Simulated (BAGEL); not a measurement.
**SF2 (sulfur difluoride): CASPT2(20,12)/6-31G(d) (density fitting with cc-pvqz-jkfit, spherical functions)**

What is the vertical singlet–triplet gap of SF2 (sulfur difluoride) at CASPT2(20,12)/6-31G* (density fitting with cc-pvqz-jkfit, spherical functions)? 

Program for the calculation: BAGEL 1.2.2.

2 further runs of the same task are left out: 2 set aside as unsound or not needed.

**What is known from experiment.**

Sulfur difluoride (SF$_2$), free molecule

Sulfur difluoride is a bent triatomic molecule with a singlet ground state, $\tilde{X}\,^1A_1$ [5]. The data below refer to the gas, except for one set of vibrational frequencies measured in a matrix.

Microwave spectroscopy gives an S–F bond length of $1.5921$ Å and an F–S–F angle of $98.20^\circ$, as compiled in a reference work [2]. A second compilation lists $158.8$ pm and $98^\circ$ [1]. The two lengths differ by about $0.4$ pm, while the angles agree to the nearest degree.

The electric dipole moment is tabulated as $3.50 \times 10^{-30}$ C m [3] and as $1.05$ D [4], which are the same value to the precision quoted.

For the vibrational fundamentals of the ground state, a compilation of gas-phase spectroscopy gives $840$ cm$^{-1}$ for the symmetric stretch $\nu_1$, $357$ cm$^{-1}$ for the bend $\nu_2$ and $809$ cm$^{-1}$ for the antisymmetric stretch $\nu_3$ [7]. Later high-resolution work on the gas places $\nu_3$ a few wavenumbers higher. Compiled values for the matrix-isolated molecule are $825.4$, $357.5$ and $799.2$ cm$^{-1}$ in the same order [6]. The matrix values of the two stretches are thus lower by about $15$ and $10$ cm$^{-1}$, whereas the bend is almost unchanged. Anharmonicity puts the observed stretching fundamentals below the corresponding harmonic frequencies, by roughly $10$ cm$^{-1}$.

Three $5p$ Rydberg states have been observed by mass-selective (3+1) resonance-enhanced multiphoton ionization of $^{32}$SF$_2$, made by a pulsed discharge through SF$_6$ and argon in a molecular beam [5]. Their 0–0 band origins, given as three-photon energies above the vibrationless level of the ground state, are $71837$ cm$^{-1}$ for $\tilde{K}(5p_1)$, $72134$ cm$^{-1}$ for $\tilde{L}(5p_2)$ and $72336$ cm$^{-1}$ for $\tilde{M}(5p_3)$ [5]. These are energies between vibrational levels, and neither vertical excitation energies nor maxima of one-photon absorption. The symmetric S–F stretch, read from the band intervals of each progression, is $915$ cm$^{-1}$ in $\tilde{K}$, $912$ cm$^{-1}$ in $\tilde{L}$ and $926$ cm$^{-1}$ in $\tilde{M}$ [5]. These three frequencies describe the excited states and are to be compared with calculations on those states, not on the ground state.

Sources

[1] a printed reference work, on bonding and geometry of period 3 fluorides
[2] a printed reference work, on gas-phase molecular structures of inorganic molecules
[3] a printed reference work, on dipole and quadrupole moments of gas molecules
[4] a printed reference work, on electric dipole moments of small molecules
[5] "Observation of the 5p Rydberg states of sulfur difluoride radical by resonance-enhanced multiphoton ionization spectroscopy" (2008, arXiv:0808.1200)
[6] a printed reference work, on vibrational frequencies of triatomic metal halide molecules
[7] a printed reference work, on vibrational frequencies of triatomic metal halides

The runs below aren't set against these values.

### Step 1. The system as given

SF2 has 3 atoms, charge 0, and is taken as a singlet. As SMILES, `FSF`. Geometry: relaxed at PBE0-D4/def2-TZVP.

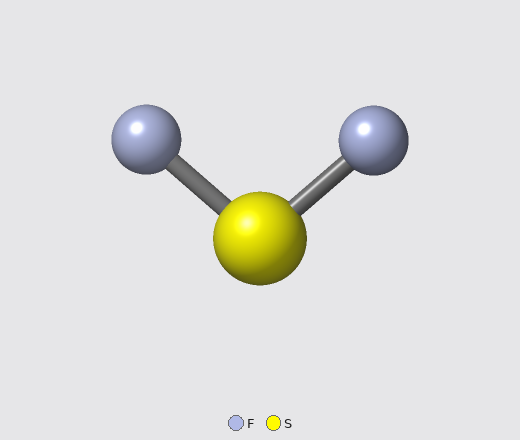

Viewed from a chosen angle; fluorine light blue, sulfur yellow.

### Step 2. The energy at CASPT2(20,12)/6-31G(d) (density fitting with cc-pvqz-jkfit, spherical functions)

caspt2.json

```json
{ "bagel" : [

{
  "title" : "molecule",
  "basis" : "6-31gs.json",
  "df_basis" : "cc-pvqz-jkfit",
  "angstrom" : true,
  "geometry" : [
    { "atom" : "F", "xyz" : [    0.440140,    1.116450,    0.365400 ] },
    { "atom" : "S", "xyz" : [   -0.601990,    0.126530,   -0.315250 ] },
    { "atom" : "F", "xyz" : [    0.161840,   -1.242970,   -0.050150 ] }
  ]
},
{
  "title" : "hf"
},
{
  "title" : "casscf",
  "nstate" : 1,
  "nact" : 12,
  "nclosed" : 7,
  "maxiter" : 200,
  "natocc" : true
},
{
  "title" : "print",
  "file" : "orbitals.molden",
  "orbitals" : true
},
{
  "title" : "smith",
  "method" : "caspt2",
  "ms" : true,
  "xms" : true,
  "sssr" : true,
  "shift" : 0.0,
  "ncore" : 7
}

]}
```

The basis set 6-31G* is read from a file made from the Basis Set Exchange's data (not shown).

Started as:

```bash
$ BAGEL_NUM_THREADS=1 BAGEL caspt2.json > caspt2.out
```

Standard output:

```text
* using 1 threads per process

  ===============================================================
  ===============================================================

  *** Geometry ***

  { "atom" : "F", "xyz" : [      0.831744,      2.109785,      0.690506 ] },
  { "atom" : "S", "xyz" : [     -1.137596,      0.239107,     -0.595736 ] },
  { "atom" : "F", "xyz" : [      0.305833,     -2.348873,     -0.094770 ] },

  Number of auxiliary basis functions:      360

  Since a DF basis is specified, we compute 2- and 3-index integrals:
    o Being stored without compression. Storage requirement is 0.006 GB

  Number of basis functions:       46
  Number of electrons      :       34

    * METHOD: MOLECULE                             0.09

  *** RHF ***

  === Nuclear Repulsion ===
   113.6011410477

      * DIIS with orbital gradients will be used.

[... 6 lines left out ...]
    * SCF iteration converged.
[... 1 line left out ...]
    * Permanent dipole moment:
[... 22 lines left out ...]
    * Second-order optimization converged. *
[... 11 lines left out ...]
     * ci vector, state   0, <S^2> = -0.0000
[... 8 lines left out ...]
    * METHOD: CASSCF                               3.60

    * METHOD: PRINT                                0.01

  === SMITH program ===

    * freezing 7 orbitals

    * Approximate memory requirement for SMITH calulation per MPI process:
      o Storage requirement for T-amplitude, lambda, and residual is 0.00 GB
      o Storage requirement for MO integrals is 0.00 GB
    * Calculating and saving rdm4f

    * Zeroth order energy : state  0      -17.9566976750

    * CASPT2 iteration is performed using redundant basis

      ---- iteration ----

        0    -0.39823085     0.01407061      0.96
        1    -0.40131869     0.00147015      0.96
        2    -0.40139109     0.00017770      0.97
        3    -0.40139187     0.00002522      0.96
        4    -0.40139190     0.00000417      0.97
        5    -0.40139190     0.00000061      0.99

      -------------------

    * CASPT2 energy : state  0     -596.7702540942
        reference weight              0.9067642199

    * METHOD: SMITH                               31.16

  ===============================================================
```

It took 35 s on 1 thread of Arm Neoverse V1, shared host; peak memory 1.2 GiB.

### Step 3. The triplet, same level

job.json

```json
{ "bagel": [

{
  "title": "molecule",
  "basis": "6-31gs.json",
  "df_basis": "cc-pvqz-jkfit",
  "angstrom": "true",
  "geometry": [
    { "atom": "F", "xyz": [    0.440140,    1.116450,    0.365400 ] },
    { "atom": "S", "xyz": [   -0.601990,    0.126530,   -0.315250 ] },
    { "atom": "F", "xyz": [    0.161840,   -1.242970,   -0.050150 ] }
  ]
},
{ "title": "hf" },
{ "title": "casscf", "nstate": 1, "nact": 12, "nclosed": 7, "nspin": 2, "maxiter": 200, "natocc": "true" },
{ "title": "print", "file": "orbitals.molden", "orbitals": "true" },
{ "title": "smith", "method": "caspt2", "ms": "true", "xms": "true", "sssr": "true", "shift": 0.0, "ncore": 7 }

]}
```

The basis set 6-31G* is read from a file made from the Basis Set Exchange's data (not shown).

Started as:

```bash
$ BAGEL_NUM_THREADS=1 BAGEL job.json > job.out
```

Standard output:

```text
* using 1 threads per process

  ===============================================================
  ===============================================================

  *** Geometry ***

  { "atom" : "F", "xyz" : [      0.831744,      2.109785,      0.690506 ] },
  { "atom" : "S", "xyz" : [     -1.137596,      0.239107,     -0.595736 ] },
  { "atom" : "F", "xyz" : [      0.305833,     -2.348873,     -0.094770 ] },

  Number of auxiliary basis functions:      360

  Since a DF basis is specified, we compute 2- and 3-index integrals:
    o Being stored without compression. Storage requirement is 0.006 GB

  Number of basis functions:       46
  Number of electrons      :       34

    * METHOD: MOLECULE                             0.09

  *** RHF ***

  === Nuclear Repulsion ===
   113.6011410477

      * DIIS with orbital gradients will be used.

[... 6 lines left out ...]
    * SCF iteration converged.
[... 1 line left out ...]
    * Permanent dipole moment:
[... 22 lines left out ...]
    * Second-order optimization converged. *
[... 11 lines left out ...]
     * ci vector, state   0, <S^2> = 2.0000
       222222222aa.     0.9843952173
       22222222.aa2    -0.0706339258
       2222222.2aa2    -0.0580308062

    * METHOD: CASSCF                               2.67

    * METHOD: PRINT                                0.01

  === SMITH program ===

    * freezing 7 orbitals

    * Approximate memory requirement for SMITH calulation per MPI process:
      o Storage requirement for T-amplitude, lambda, and residual is 0.00 GB
      o Storage requirement for MO integrals is 0.00 GB
    * Calculating and saving rdm4f

    * Zeroth order energy : state  0      -17.3241587780

    * CASPT2 iteration is performed using redundant basis

      ---- iteration ----

        0    -0.43574064     0.00901800      0.93
        1    -0.43695072     0.00064575      0.93
        2    -0.43696735     0.00006364      1.00
        3    -0.43696746     0.00000669      0.99
        4    -0.43696746     0.00000081      0.99

      -------------------

    * CASPT2 energy : state  0     -596.6772296118
        reference weight              0.8935395457

    * METHOD: SMITH                               29.56

  ===============================================================
```

It took 33 s on 1 thread of Arm Neoverse V1, shared host; peak memory 0.81 GiB.

### Step 4. Summary of results

At CASPT2(20,12)/6-31G* (density fitting with cc-pvqz-jkfit, spherical functions), 7 core orbitals frozen:

| quantity | value |
| --- | --- |
| singlet: total energy | -596.77025 Eh |
| triplet: total energy | -596.67723 Eh |
| vertical energy of the triplet above the singlet | 2.531 eV |

What this shows: At this shape the triplet lies 2.53 eV (58 kcal/mol) above the singlet.
